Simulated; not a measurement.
# C4H10: a spread of methods and bases

Aim: run C4H10 under a spread of inputs, and see what each costs and gives.

The runs use an electronic-structure code, Gaussian basis; the settings change from run to run.

**Experimental background.**

n-Butane, C₄H₁₀, free molecule: measured energies

Q: What is its enthalpy of formation?
A: For the gas at 298 K, reference works give −125.7 kJ/mol [2] and −126.1 kJ/mol [4]; at 0 K the compiled value is −99.04 kJ/mol [3]. The 0 K value still contains zero-point motion, which makes formation from the elements less exothermic than static energies alone would give.

Q: How much heat does combustion release?
A: Compiled reaction enthalpies for the gas burning to CO₂ and liquid water are −2877.6 kJ/mol [5] and −687.982 kcal/mol, the latter from combustion calorimetry [6]. They agree to about 1 kJ/mol. A calculation on free molecules yields water vapour, so it comes out less exothermic by roughly 44 kJ per mole of water, with five moles formed.

Q: How far apart are the trans and gauche conformers?
A: A compiled experimental value places gauche 0.97 ± 0.05 kcal/mol above trans [8]. This is an older result and looks high: later gas-phase measurements give about 0.67 kcal/mol.

Q: What hinders rotation about the central C–C bond?
A: An older compiled value, apparently for the lower barrier (trans to gauche), is 17.2 ± 1.7 kJ/mol [7]. It looks high: later work puts this barrier at roughly 14 to 15 kJ/mol.

Q: Does the molecule bind a positron?
A: Yes. Resonant annihilation in low-pressure gas gives a binding energy of 37 ± 3 meV [1].

Sources

[1] "Effect of chlorination on positron binding to hydrocarbons: experiment and theory" (2021, arXiv:2104.05338)
[2] a printed reference work, on hydrocarbon photochemistry in outer planet atmospheres
[3] a printed reference work, on standard thermodynamic properties of substances
[4] a printed reference work, on standard thermodynamic properties of inorganic and organic substances
[5] a printed reference work, on combustion and vaporisation enthalpies of simple compounds
[6] a printed reference work, on heats of combustion of organic compounds
[7] a printed reference work, on pi bonding and geometry of small molecules
[8] a printed reference work, on molecular mechanics, torsional barriers and conformational energies

The runs below aren't set against these values.

**1. The molecule**

An earlier PBE0-D4 in a triple-zeta def2 set relaxation fixed the geometry.

SMILES `CCCC`, 14 atoms, charge 0, spin multiplicity 1.

Atoms are counted from 1 here; the program's logs count them from 0.

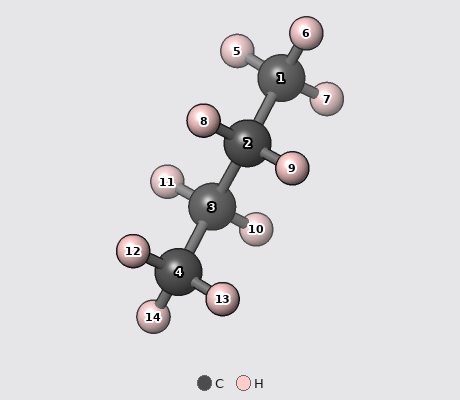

The structure; carbon dark grey, hydrogen pink; atoms are numbered from 1 in the order of the file.

Geometry (Å):

```tsv
atom	x (Å)	y (Å)	z (Å)
C1	-0.9533	1.6770	-0.2505
C2	-0.4379	0.4311	0.4483
C3	0.4349	-0.4360	-0.4446
C4	0.9522	-1.6806	0.2549
H5	-1.5534	1.4168	-1.1271
H6	-1.5775	2.2818	0.4112
H7	-0.1269	2.3058	-0.5940
H8	-1.2834	-0.1650	0.8116
H9	0.1331	0.7172	1.3396
H10	1.2795	0.1606	-0.8093
H11	-0.1367	-0.7235	-1.3351
H12	0.1269	-2.3092	0.6014
H13	1.5544	-1.4189	1.1297
H14	1.5751	-2.2863	-0.4073
```

**2. B2PLYP/cc-pVTZ-DK**

This run has atoms shaken by 0.15 Å, relativity set to scalar.

in.yaml reads:

```yaml
crystal:
  periodic: [false, false, false]
  atoms:
    - {symbol: C, position_ang: [-0.846440, 1.836868, -0.327479]}
    - {symbol: C, position_ang: [-0.597679, 0.228572, 0.782690]}
    - {symbol: C, position_ang: [0.508914, -0.481938, -0.671429]}
    - {symbol: C, position_ang: [0.963349, -1.685618, 0.314383]}
    - {symbol: H, position_ang: [-1.859954, 1.210973, -1.262429]}
    - {symbol: H, position_ang: [-1.816620, 2.081214, 0.356116]}
    - {symbol: H, position_ang: [-0.191150, 2.674513, -0.537693]}
    - {symbol: H, position_ang: [-1.133889, 0.116519, 0.739319]}
    - {symbol: H, position_ang: [-0.080946, 0.534942, 1.439011]}
    - {symbol: H, position_ang: [1.411787, 0.157879, -0.970768]}
    - {symbol: H, position_ang: [-0.374304, -0.842705, -1.303826]}
    - {symbol: H, position_ang: [-0.076863, -2.199769, 0.841415]}
    - {symbol: H, position_ang: [1.489592, -1.676224, 1.322354]}
    - {symbol: H, position_ang: [1.581383, -2.344307, -0.457927]}
basis:
  gaussian: {orbitals: cc-pVTZ-DK}
hamiltonian: {xc: {name: B2PLYP}, pseudopotentials: {relativity: scalar}}
```

Run with:

```
$ dft run in.yaml --threads 2 --pin off --events-out ev --progress --plain --max-ram 20480MiB --backend cpu
```

Log:

```text
Functional definition: B2PLYP
  name "B2PLYP"
  cite "Grimme, J. Chem. Phys. 124, 034108 (2006) doi:10.1063/1.2148954"
  cite "Becke, Phys. Rev. A 38, 3098 (1988) doi:10.1103/PhysRevA.38.3098"
  cite "Lee, Yang & Parr, Phys. Rev. B 37, 785 (1988) doi:10.1103/PhysRevB.37.785"
  parameter a = 0.53
  parameter c = 0.27
  exchange = (1 - a)*b88_x + a*exact_x
  correlation = (1 - c)*lyp_c + c*(mp2_os + mp2_ss)
1442 factors; integrals over basis functions are off by at most 1.1e-3 eV
mean field evaluation 1: about -4265.4893 eV, gradient 7.1e1 eV
mean field evaluation 2: about -4265.5976 eV, gradient 7.1e1 eV
mean field evaluation 4: about -4276.7894 eV, gradient 1.3e1 eV
mean field evaluation 8: about -4277.2850 eV, gradient 1.2e0 eV
mean field evaluation 16: about -4277.2894 eV, gradient 6.9e-4 eV
mean field -4277.28939399 eV, -157.1874859781 hartree, gradient 3.6e-6 eV, S^2 0.000000; 0 other end points of the search recorded, 0 dependent functions left out
4 core orbitals not correlated: weight in the atoms' cores, before any rotation towards them, 1.000 or more for the frozen orbitals, at most 0.000 for the correlated occupied ones
reference -4277.28957754 eV, -157.1874927235 hartree; 13, 13 occupied and 243, 243 virtual orbitals, 1442 factors
second order -25.51908063 eV of doubles, -0.00000000 eV of singles
Total energy: -4284.17972931 eV, -157.4407011307 hartree
Relativity: scalar
```

Run time: 7 s. Hardware: 2 threads, shared host; peak memory 0.67 GiB.

**3. wB97X/ANO-RCC-VTZP**

This run has charge +1, multiplicity 2, atoms shaken by 0.15 Å.

in.yaml reads:

```yaml
crystal:
  periodic: [false, false, false]
  atoms:
    - {symbol: C, position_ang: [-0.758117, 1.491095, 0.022433]}
    - {symbol: C, position_ang: [-0.383341, 0.310699, 0.307175]}
    - {symbol: C, position_ang: [0.586590, -0.429433, -0.535860]}
    - {symbol: C, position_ang: [0.944440, -1.632654, 0.453560]}
    - {symbol: H, position_ang: [-1.393142, 1.510210, -1.179319]}
    - {symbol: H, position_ang: [-1.142813, 2.546421, 0.399564]}
    - {symbol: H, position_ang: [-0.252718, 2.520214, -0.822023]}
    - {symbol: H, position_ang: [-1.326069, -0.292477, 1.002021]}
    - {symbol: H, position_ang: [-0.001942, 0.807235, 1.348665]}
    - {symbol: H, position_ang: [1.197689, 0.216468, -0.557294]}
    - {symbol: H, position_ang: [-0.012334, -0.793965, -1.492181]}
    - {symbol: H, position_ang: [0.197248, -2.545533, 0.626398]}
    - {symbol: H, position_ang: [1.915671, -1.391124, 1.134173]}
    - {symbol: H, position_ang: [1.601071, -2.086496, -0.069664]}
basis:
  gaussian: {orbitals: ANO-RCC-VTZP}
total_charge: 1
magnetization: {spin_polarized: true, initial_magnetization: 1}
hamiltonian: {xc: {name: wB97X}}
```

Same command.

Log, shortened:

```text
Functional definition: wB97X
  name "wB97X"
  cite "Chai & Head-Gordon, J. Chem. Phys. 128, 084106 (2008) doi:10.1063/1.2834918"
  cite "Becke, J. Chem. Phys. 107, 8554 (1997) doi:10.1063/1.475007"
[...]
  # The coefficients of nought are those of the uniform gas.
[...]
      + exact_x_lr(omega)
[...]
      + integral(e_c_pw_opposite_spin*poly(b97_u_opposite, 1, cos1, cos2, cos3, cos4))
1442 factors; their error is unknown
484 factors; integrals over basis functions are off by at most 6.7e-6 eV
[...]
mean field -4295.58918778 eV, -157.8599909961 hartree, gradient 5.0e-5 eV, S^2 0.756763; 0 other end points of the search recorded, 0 dependent functions left out
reference -4295.58914952 eV, -157.8599895899 hartree; 17, 16 occupied and 243, 244 virtual orbitals, 1442 factors
Total energy: -4295.58914952 eV, -157.8599895899 hartree
Relativity: scalar
```

Run time: 30 s. Hardware: 2 threads, shared host; peak memory 1.3 GiB.

⟨S²⟩ 0.757.

**4. revPBE0/def2-mTZVP**

Set apart from the defaults: a point charge of 0.50 e beside it, D3(BJ) dispersion.

in.yaml reads:

```yaml
crystal:
  periodic: [false, false, false]
  atoms:
    - {symbol: C, position_ang: [-0.953264, 1.676963, -0.250492]}
    - {symbol: C, position_ang: [-0.437894, 0.431142, 0.448338]}
    - {symbol: C, position_ang: [0.434947, -0.436007, -0.444614]}
    - {symbol: C, position_ang: [0.952240, -1.680634, 0.254917]}
    - {symbol: H, position_ang: [-1.553425, 1.416765, -1.127101]}
    - {symbol: H, position_ang: [-1.577505, 2.281830, 0.411227]}
    - {symbol: H, position_ang: [-0.126917, 2.305820, -0.594042]}
    - {symbol: H, position_ang: [-1.283393, -0.164993, 0.811631]}
    - {symbol: H, position_ang: [0.133127, 0.717220, 1.339587]}
    - {symbol: H, position_ang: [1.279547, 0.160570, -0.809273]}
    - {symbol: H, position_ang: [-0.136651, -0.723452, -1.335051]}
    - {symbol: H, position_ang: [0.126891, -2.309203, 0.601386]}
    - {symbol: H, position_ang: [1.554378, -1.418882, 1.129705]}
    - {symbol: H, position_ang: [1.575116, -2.286341, -0.407320]}
basis:
  gaussian: {orbitals: def2-mTZVP, point_charges: [{charge: 0.50, position_ang: [4.435, -0.850, -0.289]}]}
hamiltonian: {xc: {name: revPBE0}, dispersion: d3bj}
output: {forces: true}
```

The command is unchanged.

Log, shortened:

```text
Functional definition: revPBE0
  name "revPBE0"
  cite "Zhang & Yang, Phys. Rev. Lett. 80, 890 (1998) doi:10.1103/PhysRevLett.80.890"
  cite "Adamo & Barone, J. Chem. Phys. 110, 6158 (1999) doi:10.1063/1.478522"
  cite "Perdew, Burke & Ernzerhof, Phys. Rev. Lett. 77, 3865 (1996) doi:10.1103/PhysRevLett.77.3865"
[...]
1068 factors; integrals over basis functions are off by at most 1.0e-3 eV
[...]
mean field -4311.09472495 eV, -158.4298089769 hartree, gradient 3.4e-5 eV, S^2 0.000000; 0 other end points of the search recorded, 0 dependent functions left out
[...]
reference -4311.09476954 eV, -158.4298106155 hartree; 17, 17 occupied and 89, 89 virtual orbitals, 1068 factors
Total energy: -4311.63142334 eV, -158.4495322789 hartree
Atom 0 at    -0.953264     1.676963    -0.250492 Å, force    -0.026985     0.057321    -0.065561 eV/Å
[...]
Atom 4 at    -1.553425     1.416765    -1.127101 Å, force    -0.004712     0.006206     0.007192 eV/Å
Atom 5 at    -1.577505     2.281830     0.411227 Å, force     0.008122    -0.013122     0.001307 eV/Å
Atom 6 at    -0.126917     2.305820    -0.594042 Å, force     0.002741     0.024586    -0.003921 eV/Å
Atom 7 at    -1.283393    -0.164993     0.811631 Å, force     0.022290     0.000333    -0.013263 eV/Å
Atom 8 at     0.133127     0.717220     1.339587 Å, force    -0.007257     0.006776     0.021365 eV/Å
Atom 9 at     1.279547     0.160570    -0.809273 Å, force     0.027710     0.083066    -0.051190 eV/Å
Atom 10 at    -0.136651    -0.723452    -1.335051 Å, force     0.040138    -0.002829     0.014248 eV/Å
Atom 11 at     0.126891    -2.309203     0.601386 Å, force     0.080507    -0.008792     0.000420 eV/Å
Atom 12 at     1.554378    -1.418882     1.129705 Å, force    -0.021596     0.010428     0.116439 eV/Å
Atom 13 at     1.575116    -2.286341    -0.407320 Å, force    -0.012288    -0.113042    -0.080865 eV/Å
Dipole moment:    -0.165956     0.024538     0.013156 e Å
```

Wall time 1.8 s (2 threads, shared host).

Largest force 0.140 eV/Å, dipole 0.81 D.

**5. PBE0/cc-pVDZ**

Options: charge +1, multiplicity 2, atoms shaken by 0.15 Å, finite nuclei, D4 dispersion, relativity set to scalar, high accuracy.

in.yaml reads:

```yaml
crystal:
  periodic: [false, false, false]
  atoms:
    - {symbol: C, position_ang: [-0.785740, 1.556077, -0.296317]}
    - {symbol: C, position_ang: [-0.676727, 0.605728, 0.303045]}
    - {symbol: C, position_ang: [0.491846, -0.450369, -0.507671]}
    - {symbol: C, position_ang: [0.963558, -1.523935, 0.386628]}
    - {symbol: H, position_ang: [-1.557055, 1.598462, -1.032679]}
    - {symbol: H, position_ang: [-1.466555, 2.567615, 0.401454]}
    - {symbol: H, position_ang: [-0.224472, 2.255622, -0.645072]}
    - {symbol: H, position_ang: [-1.382246, -0.193025, 1.026632]}
    - {symbol: H, position_ang: [0.286437, 0.666751, 1.504891]}
    - {symbol: H, position_ang: [1.290243, 0.455577, -0.823350]}
    - {symbol: H, position_ang: [-0.312655, -0.914209, -1.501751]}
    - {symbol: H, position_ang: [0.164152, -2.158482, 0.432118]}
    - {symbol: H, position_ang: [1.589916, -1.265992, 1.175154]}
    - {symbol: H, position_ang: [1.497564, -2.514612, -0.267088]}
basis:
  gaussian: {orbitals: cc-pVDZ, nuclear_model: gaussian}
total_charge: 1
magnetization: {spin_polarized: true, initial_magnetization: 1}
hamiltonian: {xc: {name: PBE0}, dispersion: d4, pseudopotentials: {relativity: scalar}}
accuracy: high
output: {forces: true}
```

Launched as before.

Log, shortened:

```text
Functional definition: PBE0
  name "PBE0"
  cite "Adamo & Barone, J. Chem. Phys. 110, 6158 (1999) doi:10.1063/1.478522"
  cite "Perdew, Burke & Ernzerhof, Phys. Rev. Lett. 77, 3865 (1996) doi:10.1103/PhysRevLett.77.3865"
  parent pbe
[...]
2663 factors; integrals over basis functions are off by at most 3.3e-9 eV
[...]
mean field -4288.55069348 eV, -157.6013311013 hartree, gradient 6.2e-8 eV, S^2 0.770134; 2 other end points of the search recorded, 0 dependent functions left out
[...]
reference -4288.55069625 eV, -157.6013312033 hartree; 17, 16 occupied and 89, 90 virtual orbitals, 2663 factors
Total energy: -4288.72386506 eV, -157.6076950396 hartree
Relativity: scalar
Atom 0 at    -0.785740     1.556077    -0.296317 Å, force    -9.526491    21.547463   -10.197954 eV/Å
Atom 1 at    -0.676727     0.605728     0.303045 Å, force     5.185556   -25.976084    20.030786 eV/Å
[...]
Atom 4 at    -1.557055     1.598462    -1.032679 Å, force    -1.870682    -0.262065    -1.103149 eV/Å
Atom 5 at    -1.466555     2.567615     0.401454 Å, force     0.795120    -2.163557    -0.896723 eV/Å
Atom 6 at    -0.224472     2.255622    -0.645072 Å, force     5.775474     3.925767    -2.260244 eV/Å
Atom 7 at    -1.382246    -0.193025     1.026632 Å, force     0.980977     2.709355    -3.073059 eV/Å
Atom 8 at     0.286437     0.666751     1.504891 Å, force    -1.698651     0.154925    -2.923948 eV/Å
Atom 9 at     1.290243     0.455577    -0.823350 Å, force    -1.960604    -2.853753     0.363915 eV/Å
Atom 10 at    -0.312655    -0.914209    -1.501751 Å, force     2.571270     1.641870     2.949074 eV/Å
Atom 11 at     0.164152    -2.158482     0.432118 Å, force    -2.937601    -1.813704     2.038080 eV/Å
Atom 12 at     1.589916    -1.265992     1.175154 Å, force     1.002259     0.303649     1.875258 eV/Å
Atom 13 at     1.497564    -2.514612    -0.267088 Å, force    -0.497823     3.169448     1.120847 eV/Å
Dipole moment:    -0.275037     0.341994     0.002519 e Å
```

It took 12 s on 2 threads, shared host; peak memory 0.6 GiB.

Largest force 33.210 eV/Å, ⟨S²⟩ 0.770.

**6. r2SCAN0/aug-cc-pVDZ**

Set apart from the defaults: charge +1, multiplicity 2, D3(BJ) dispersion.

in.yaml reads:

```yaml
crystal:
  periodic: [false, false, false]
  atoms:
    - {symbol: C, position_ang: [-0.953264, 1.676963, -0.250492]}
    - {symbol: C, position_ang: [-0.437894, 0.431142, 0.448338]}
    - {symbol: C, position_ang: [0.434947, -0.436007, -0.444614]}
    - {symbol: C, position_ang: [0.952240, -1.680634, 0.254917]}
    - {symbol: H, position_ang: [-1.553425, 1.416765, -1.127101]}
    - {symbol: H, position_ang: [-1.577505, 2.281830, 0.411227]}
    - {symbol: H, position_ang: [-0.126917, 2.305820, -0.594042]}
    - {symbol: H, position_ang: [-1.283393, -0.164993, 0.811631]}
    - {symbol: H, position_ang: [0.133127, 0.717220, 1.339587]}
    - {symbol: H, position_ang: [1.279547, 0.160570, -0.809273]}
    - {symbol: H, position_ang: [-0.136651, -0.723452, -1.335051]}
    - {symbol: H, position_ang: [0.126891, -2.309203, 0.601386]}
    - {symbol: H, position_ang: [1.554378, -1.418882, 1.129705]}
    - {symbol: H, position_ang: [1.575116, -2.286341, -0.407320]}
basis:
  gaussian: {orbitals: aug-cc-pVDZ}
total_charge: 1
magnetization: {spin_polarized: true, initial_magnetization: 1}
hamiltonian: {xc: {name: r2SCAN0}, dispersion: d3bj}
```

Launched as before.

Log, shortened:

```text
Warning: the engine holds no damping parameters fitted to this dispersion correction and functional, so the run takes those fitted to r2scan0 beside the three-body term, which d3bj leaves out (hamiltonian.dispersion, under Limitations)
Functional definition: r2SCAN0
  name "r2SCAN0"
  cite "Bursch, Neugebauer, Ehlert & Grimme, J. Chem. Phys. 156, 134105 (2022) doi:10.1063/5.0086040"
  cite "Furness, Kaplan, Ning, Perdew & Sun, J. Phys. Chem. Lett. 11, 8208 (2020) doi:10.1021/acs.jpclett.0c02405"
  cite "Furness, Kaplan, Ning, Perdew & Sun, J. Phys. Chem. Lett. 11, 9248 (2020) doi:10.1021/acs.jpclett.0c03077"
  parent r2scan
[...]
1588 factors; their error is unknown
[...]
mean field -4297.74893917 eV, -157.9393603955 hartree, gradient 9.5e-6 eV, S^2 0.755366; 6 other end points of the search recorded, 0 dependent functions left out
reference -4297.74895526 eV, -157.9393609868 hartree; 17, 16 occupied and 165, 166 virtual orbitals, 1588 factors
Total energy: -4297.82327926 eV, -157.9420923436 hartree
```

Run time: 50 s. Hardware: 2 threads, shared host; peak memory 0.84 GiB.

⟨S²⟩ 0.755.

**7. B97/def2-TZVP**

This run has unrestricted orbitals.

in.yaml, as its differences from that of step 6:

```diff
@@ -18,5 +18,4 @@
 basis:
-  gaussian: {orbitals: aug-cc-pVDZ}
-total_charge: 1
-magnetization: {spin_polarized: true, initial_magnetization: 1}
-hamiltonian: {xc: {name: r2SCAN0}, dispersion: d3bj}
+  gaussian: {orbitals: def2-TZVP}
+magnetization: {spin_polarized: true, initial_magnetization: 0}
+hamiltonian: {xc: {name: B97}}
```

Launched as before.

Log, shortened:

```text
Functional definition: B97
  name "B97"
  cite "Becke, J. Chem. Phys. 107, 8554 (1997) doi:10.1063/1.475007"
[...]
      + integral(e_c_pw_opposite_spin*poly(b97_u_opposite, cos0, cos1, cos2))
1160 factors; their error is unknown
[...]
mean field -4311.79813431 eV, -158.4556587943 hartree, gradient 5.7e-5 eV, S^2 0.000000; 0 other end points of the search recorded, 0 dependent functions left out
reference -4311.79816131 eV, -158.4556597863 hartree; 17, 17 occupied and 167, 167 virtual orbitals, 1160 factors
Total energy: -4311.79816131 eV, -158.4556597863 hartree
```

Run time: 8 s. Hardware: 2 threads, shared host; peak memory 0.57 GiB.

⟨S²⟩ 0.000.

**8. MP2/aug-cc-pVTZ**

Options: atoms shaken by 0.03 Å, correlated electrons set to all.

in.yaml reads:

```yaml
crystal:
  periodic: [false, false, false]
  atoms:
    - {symbol: C, position_ang: [-0.993553, 1.700870, -0.231738]}
    - {symbol: C, position_ang: [-0.436155, 0.423059, 0.398671]}
    - {symbol: C, position_ang: [0.480609, -0.400023, -0.477848]}
    - {symbol: C, position_ang: [0.944496, -1.671632, 0.224056]}
    - {symbol: H, position_ang: [-1.510114, 1.378290, -1.175736]}
    - {symbol: H, position_ang: [-1.598927, 2.294514, 0.387813]}
    - {symbol: H, position_ang: [-0.117727, 2.272440, -0.640352]}
    - {symbol: H, position_ang: [-1.296541, -0.167309, 0.800977]}
    - {symbol: H, position_ang: [0.174740, 0.668466, 1.357499]}
    - {symbol: H, position_ang: [1.289638, 0.183624, -0.789183]}
    - {symbol: H, position_ang: [-0.130350, -0.798185, -1.322809]}
    - {symbol: H, position_ang: [0.171303, -2.305506, 0.548179]}
    - {symbol: H, position_ang: [1.578887, -1.440952, 1.139319]}
    - {symbol: H, position_ang: [1.632596, -2.282655, -0.415585]}
basis:
  gaussian: {orbitals: aug-cc-pVTZ}
hamiltonian: {xc: {name: HF}}
correlation: {method: mp2, electrons: all}
```

Run with:

```
$ dft run in.yaml --threads 2 --pin off --events-out ev --progress --plain --max-ram 20480MiB --backend cuda --devices 0, --max-vram 18GiB
```

Log:

```text
Functional definition: HF
  name "HF"
  cite "Fock, Z. Phys. 61, 126 (1930) doi:10.1007/BF01340294"
  parent pbe
  exchange = exact_x
  correlation = 0
2294 factors; integrals over basis functions are off by at most 8.6e-4 eV
mean field evaluation 1: about -4276.7380 eV, gradient 4.1e1 eV
mean field evaluation 2: about -4276.7934 eV, gradient 4.1e1 eV
mean field evaluation 4: about -4281.3308 eV, gradient 3.8e0 eV
mean field evaluation 8: about -4281.3862 eV, gradient 2.0e-1 eV
mean field -4281.38634445 eV, -157.3380461305 hartree, gradient 4.3e-6 eV, S^2 0.000000; 0 other end points of the search recorded, 0 dependent functions left out
reference -4281.38634445 eV, -157.3380461305 hartree; 17, 17 occupied and 397, 397 virtual orbitals, 2294 factors
second order -21.94820671 eV of doubles, -0.00000000 eV of singles
Total energy: -4303.33455116 eV, -158.1446278500 hartree
```

Run time: 1.7 s. Hardware: 1 × H100 (card shared with other runs) with 2 threads, shared host; peak host memory 0.88 GiB.

[end of part 1 of 2]

Hardware used for the timed runs behind this: 2 threads (processor not recorded), plus one NVIDIA H100 GPU for one of the runs. Some GPUs were shared with other jobs. The program was a development build.
